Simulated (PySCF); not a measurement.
**One shape, several levels: HNO2 (nitrous acid)**

Wanted: a comparison of 6 runs (B2PLYP/STO-6G, B3LYP/STO-6G, r2SCAN/STO-6G, wB97X-V/STO-6G, CCSDT(Q)/STO-6G, QCISD(T)/STO-6G) of HNO2 (nitrous acid). The job is set up through a Python script.

Program for the calculation: PySCF 2.14.0.

4 further runs of the same task are left out: 4 set aside as unsound or not needed.

**Experimental background.**

Nitrous acid has planar trans and cis conformers, which need separate calculations. For the ideal gas at 0 K, a reference work gives formation enthalpies from the elements of $-17.37 \pm 0.32$ kcal/mol (trans) and $-16.85 \pm 0.32$ kcal/mol (cis) [1]. Another compilation gives $-78.66$ and $-76.57$ kJ/mol, respectively, for the gas [2]; these fit room temperature rather than 0 K, since the thermal shift makes the formation enthalpy more negative by roughly 6 kJ/mol. Both place trans lower, by $0.52$ kcal/mol [1] and $2.09$ kJ/mol [2]. Zero-point energy makes the 0 K formation enthalpies less negative than static reaction energies, by roughly 5 kcal/mol. The total dipole moment of the gas-phase cis conformer is compiled as $1.423$ D [4].

Infrared spectra were taken at 11 K in solid argon, on material sublimed from electron-irradiated ice and redeposited with the argon; both conformers were identified by comparison with literature band positions [3]. The trans lines include the O–H stretch at $3568.4$ cm$^{-1}$, the N=O stretch at $1688.1$ cm$^{-1}$ and, as the lower member of a close pair, the N–O–H bend at $1263.8$ cm$^{-1}$ [3]. For cis, the N=O stretch lies at $1632.8$ cm$^{-1}$ and the N–O stretch at $850.2$ cm$^{-1}$ [3]. These are anharmonic fundamentals of a molecule held in a matrix. A harmonic calculation should place the O–H stretch higher, by roughly 200 cm$^{-1}$, mostly through anharmonicity, with a smaller contribution from the lowering of this mode by argon.

Sources

[1] a printed reference work, on enthalpies of formation of small gas molecules
[2] a printed reference work, on thermochemical data and chemical exergy of inorganic compounds
[3] "VIZSLA -- Versatile Ice Zigzag Sublimation Setup for Laboratory Astrochemistry" (2021, arXiv:2107.00445)
[4] a printed reference work, on electric dipole moments of small molecules

The runs below aren't set against these values.

**1. Starting point**

HNO2: 4 atoms, total charge 0, spin state singlet. As SMILES, `O=NO`. Geometry: relaxed at GFN2-xTB.

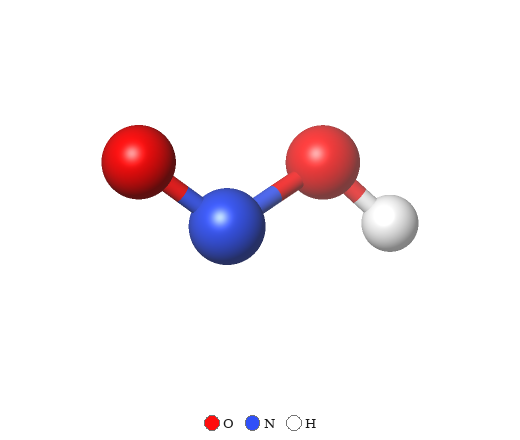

Viewed from a chosen angle; oxygen red, nitrogen blue, hydrogen white.

**2. The energy at B2PLYP/STO-6G (run 1)**

The input, calc.py:

```python
# nitrous acid
from pyscf import gto, dft, mp

mol = gto.Mole()
mol.atom = '''
O      0.424700     0.045690     1.471310
N      0.319310    -0.411420     0.387280
O     -0.357270     0.415910    -0.505360
H     -0.386730    -0.050180    -1.353230
'''
mol.charge = 0
mol.basis = 'sto-6g'
mol.max_memory = 1860
mol.spin = 0
mol.verbose = 3
mol.build()

mf = dft.RKS(mol)
mf.xc = '0.53*HF + 0.47*B88, 0.73*LYP'
mf.conv_tol = 1e-10
mf.grids.level = 5
mf.kernel()
if not mf.converged:
    mf = mf.newton().run(mf.mo_coeff, mf.mo_occ)

pt = mp.MP2(mf, frozen=3).run()
e_final = mf.e_tot + 0.27 * pt.e_corr
print('PT2 part  %.8f' % (0.27 * pt.e_corr))
print('E = %.10f Eh' % e_final)
```

The run is started by

```sh
$ OMP_NUM_THREADS=1 python calc.py
```

Log:

```text
converged SCF energy = -204.510509640608
E(RMP2) = -204.746611023044  E_corr = -0.236101382436167
E(SCS-RMP2) = -204.749186744905  E_corr = -0.238677104296839
PT2 part  -0.06374737
E = -204.5742570139 Eh
```

It took 2.5 s on 1 thread of Intel Xeon Platinum 8488C (Sapphire Rapids), shared host; peak memory 0.19 GiB.

**3. A single-point energy at B3LYP/STO-6G (run 2)**

The input, run.py:

```python
# nitrous acid
from pyscf import gto, dft

mol = gto.Mole()
mol.atom = '''
O      0.424700     0.045690     1.471310
N      0.319310    -0.411420     0.387280
O     -0.357270     0.415910    -0.505360
H     -0.386730    -0.050180    -1.353230
'''
mol.max_memory = 1860
mol.spin = 0
mol.verbose = 4
mol.basis = 'sto-6g'
mol.build()

mf = dft.RKS(mol, xc='b3lyp')
mf.conv_tol = 1e-10
mf.grids.level = 5
mf.kernel()
if not mf.converged:
    mf = mf.newton().run(mf.mo_coeff, mf.mo_occ)

energy = mf.e_tot
print('E(%s) = %.9f' % ('B3LYP', energy))
```

The run is started by

```sh
$ OMP_NUM_THREADS=1 python run.py
```

Log:

```text
PySCF version 2.14.0

[INPUT] num. atoms = 4
[INPUT] num. electrons = 24
[INPUT] charge = 0
[INPUT] spin (= nelec alpha-beta = 2S) = 0
[INPUT] symmetry False subgroup None
[INPUT] Mole.unit = angstrom
[INPUT] Symbol           X                Y                Z      unit          X                Y                Z       unit  Magmom
[INPUT]  1 O      0.424700000000   0.045690000000   1.471310000000 AA    0.802566685103   0.086341586631   2.780372944334 Bohr   0.0
[INPUT]  2 N      0.319310000000  -0.411420000000   0.387280000000 AA    0.603408448835  -0.777471122169   0.731853133522 Bohr   0.0
[INPUT]  3 O     -0.357270000000   0.415910000000  -0.505360000000 AA   -0.675142452523   0.785955992468  -0.954991994310 Bohr   0.0
[INPUT]  4 H     -0.386730000000  -0.050180000000  -1.353230000000 AA   -0.730813784153  -0.094826456931  -2.557234083545 Bohr   0.0

nuclear repulsion = 69.8154170979386
number of shells = 10
number of NR pGTOs = 96
number of NR cGTOs = 16
basis = sto-6g
ecp = {}

******** <class 'pyscf.dft.rks.RKS'> ********
method = RKS
initial guess = minao
damping factor = 0
level_shift factor = 0
DIIS = <class 'pyscf.scf.diis.CDIIS'>
diis_start_cycle = 1
diis_space = 8
diis_damp = 0
SCF conv_tol = 1e-10
SCF conv_tol_grad = None
SCF max_cycles = 50
direct_scf = True
direct_scf_tol = 1e-13
XC library pyscf.dft.libxc version 7.0.0
    S. Lehtola, C. Steigemann, M. J.T. Oliveira, and M. A.L. Marques.,  SoftwareX 7, 1–5 (2018)
XC functionals = b3lyp
    P. J. Stephens, F. J. Devlin, C. F. Chabalowski, and M. J. Frisch.,  J. Phys. Chem. 98, 11623 (1994)
radial grids:
    Treutler-Ahlrichs [JCP 102, 346 (1995); DOI:10.1063/1.469408] (M4) radial grids

becke partition: Becke, JCP 88, 2547 (1988); DOI:10.1063/1.454033
pruning grids: <function nwchem_prune>
grids dens level: 5
symmetrized grids: False
atomic radii adjust function: <function treutler_atomic_radii_adjust>
small_rho_cutoff = 0
Set gradient conv threshold to 1e-05
Initial guess from minao.
tot grids = 151616
init E= -205.407601748553
  HOMO = -0.236258496073382  LUMO = -0.0656825508138986  gap/eV = 4.64161
cycle= 1 E= -204.692630744469  delta_E= 0.715  |g|= 0.692  |ddm|= 2.96
  HOMO = -0.0710517329656466  LUMO = 0.0523493459437128  gap/eV = 3.35791
cycle= 2 E= -204.431127270127  delta_E= 0.262  |g|= 1.21  |ddm|= 1.95
  HOMO = -0.14363640537435  LUMO = 0.0299100968838097  gap/eV = 4.72244
cycle= 3 E= -204.796729550151  delta_E= -0.366  |g|= 0.344  |ddm|=  1.4
  HOMO = -0.141705637880065  LUMO = 0.0395702713371302  gap/eV = 4.93277
cycle= 4 E= -204.83282517127  delta_E= -0.0361  |g|= 0.0564  |ddm|= 0.515
  HOMO = -0.150058834573998  LUMO = 0.031400017519121  gap/eV = 4.93775
cycle= 5 E= -204.833946288573  delta_E= -0.00112  |g|= 0.00422  |ddm|= 0.0876
  HOMO = -0.14922267142556  LUMO = 0.0327881685429531  gap/eV = 4.95277
cycle= 6 E= -204.8339531355  delta_E= -6.85e-06  |g|= 0.000646  |ddm|= 0.00651
  HOMO = -0.149270419090652  LUMO = 0.0327663350865734  gap/eV = 4.95347
cycle= 7 E= -204.833953259488  delta_E= -1.24e-07  |g|= 6.55e-05  |ddm|= 0.000772
  HOMO = -0.149269733032475  LUMO = 0.0327658237827966  gap/eV = 4.95344
cycle= 8 E= -204.833953260684  delta_E= -1.2e-09  |g|= 9.11e-06  |ddm|= 8.78e-05
  HOMO = -0.149270228174519  LUMO = 0.032765016332044  gap/eV = 4.95343
cycle= 9 E= -204.833953260712  delta_E= -2.76e-11  |g|= 7.02e-07  |ddm|= 1.3e-05
  HOMO = -0.149270265413321  LUMO = 0.0327648989261461  gap/eV = 4.95343
Extra cycle  E= -204.833953260712  delta_E= 3.41e-13  |g|= 1.17e-06  |ddm|= 2.46e-06
converged SCF energy = -204.833953260712
E(B3LYP) = -204.833953261
```

Run time: 2.8 s. Hardware: 1 thread of Intel Xeon Platinum 8488C (Sapphire Rapids), shared host; peak memory 0.18 GiB.

Runs 3 to 5 aren't shown in full; the table further down has their settings and results.

**4. A single-point energy at QCISD(T)/STO-6G (run 6)**

The input, input.py:

```python
from pyscf import gto, scf, cc

mol = gto.Mole()
mol.atom = '''
O      0.424700     0.045690     1.471310
N      0.319310    -0.411420     0.387280
O     -0.357270     0.415910    -0.505360
H     -0.386730    -0.050180    -1.353230
'''
mol.verbose = 3
mol.charge = 0
mol.spin = 0
mol.max_memory = 1860
mol.basis = 'sto-6g'
mol.build()

myscf = scf.RHF(mol)
myscf.conv_tol = 1e-10
myscf.kernel()
if not myscf.converged:
    myscf = myscf.newton().run(myscf.mo_coeff, myscf.mo_occ)

mycc = cc.QCISD(myscf, frozen=3)
mycc.kernel()
e_t = mycc.qcisd_t()
e_tot = mycc.e_tot + e_t
print('Final energy', e_tot)
```

The run is started by

```sh
$ OMP_NUM_THREADS=1 python input.py
```

Log:

```text
converged SCF energy = -203.851773795593
E(QCISD) = -204.0447093114216  E_corr = -0.1929355158283645
QCISD(T) correction = -0.0061662387336121
Final energy -204.05087555015518
```

Run time: 0.93 s. Hardware: 1 thread of Intel Xeon Platinum 8488C (Sapphire Rapids), shared host; peak memory 0.1 GiB.

**5. Overview of the runs**

| run | level | frozen core orbitals | nlc grid | energy (Eh) | dipole moment (D) of the reference | HOMO energy (eV) | LUMO energy (eV) | wall time |
| --- | --- | --- | --- | --- | --- | --- | --- | --- |
| 1 | B2PLYP/STO-6G | 3 | – | -204.574257 | 1.82 | -6.21 | 2.86 | 2.5 s |
| 2 | B3LYP/STO-6G | – | – | -204.833953 | 1.87 | -4.06 | 0.89 | 2.8 s |
| 3 | r2SCAN/STO-6G | – | – | -204.793936 | 1.95 | -2.88 | 0.10 | 3.3 s |
| 4 | wB97X-V/STO-6G | – | 1 | -204.801811 | 1.83 | -6.79 | 3.82 | 17 s |
| 5 | CCSDT(Q)/STO-6G | 3 | – | -204.051798 | 1.77 | -9.22 | 6.07 | 3 s |
| 6 | QCISD(T)/STO-6G | 3 | – | -204.050876 | 1.77 | -9.22 | 6.07 | 0.93 s |

**6. Results**

| quantity | value |
| --- | --- |
| run 6: total energy | -204.05088 Eh |
| run 6: dipole moment (Hartree–Fock density) | 1.77 D |
| run 6: HOMO energy (Hartree–Fock orbitals) | -9.22 eV |
| run 6: LUMO energy (Hartree–Fock orbitals) | 6.07 eV |
| run 6: HOMO–LUMO gap (Hartree–Fock orbitals) | 15.29 eV |
| run 6: correlation energy (3 core orbitals frozen) | -199.1 mEh |
| run 6: (T) correction | -6.17 mEh |
| run 6: T1 diagnostic | 0.022 |

In words: Over runs 1, 2, 3, 4 the dipole moment (its size) runs from 1.82 D (B2PLYP/STO-6G) to 1.95 D (r2SCAN/STO-6G). A double hybrid's value is that of its SCF part. Over runs 1, 2, 3, 4 the HOMO–LUMO gap runs from 2.97 eV (r2SCAN/STO-6G) to 10.62 eV (wB97X-V/STO-6G). Totals of different functionals can't be ranked against each other. In runs 1, 2, 3, 4, 5, 6 the basis is minimal, so the values are rough. All runs together took 29 s, the longest 17 s.
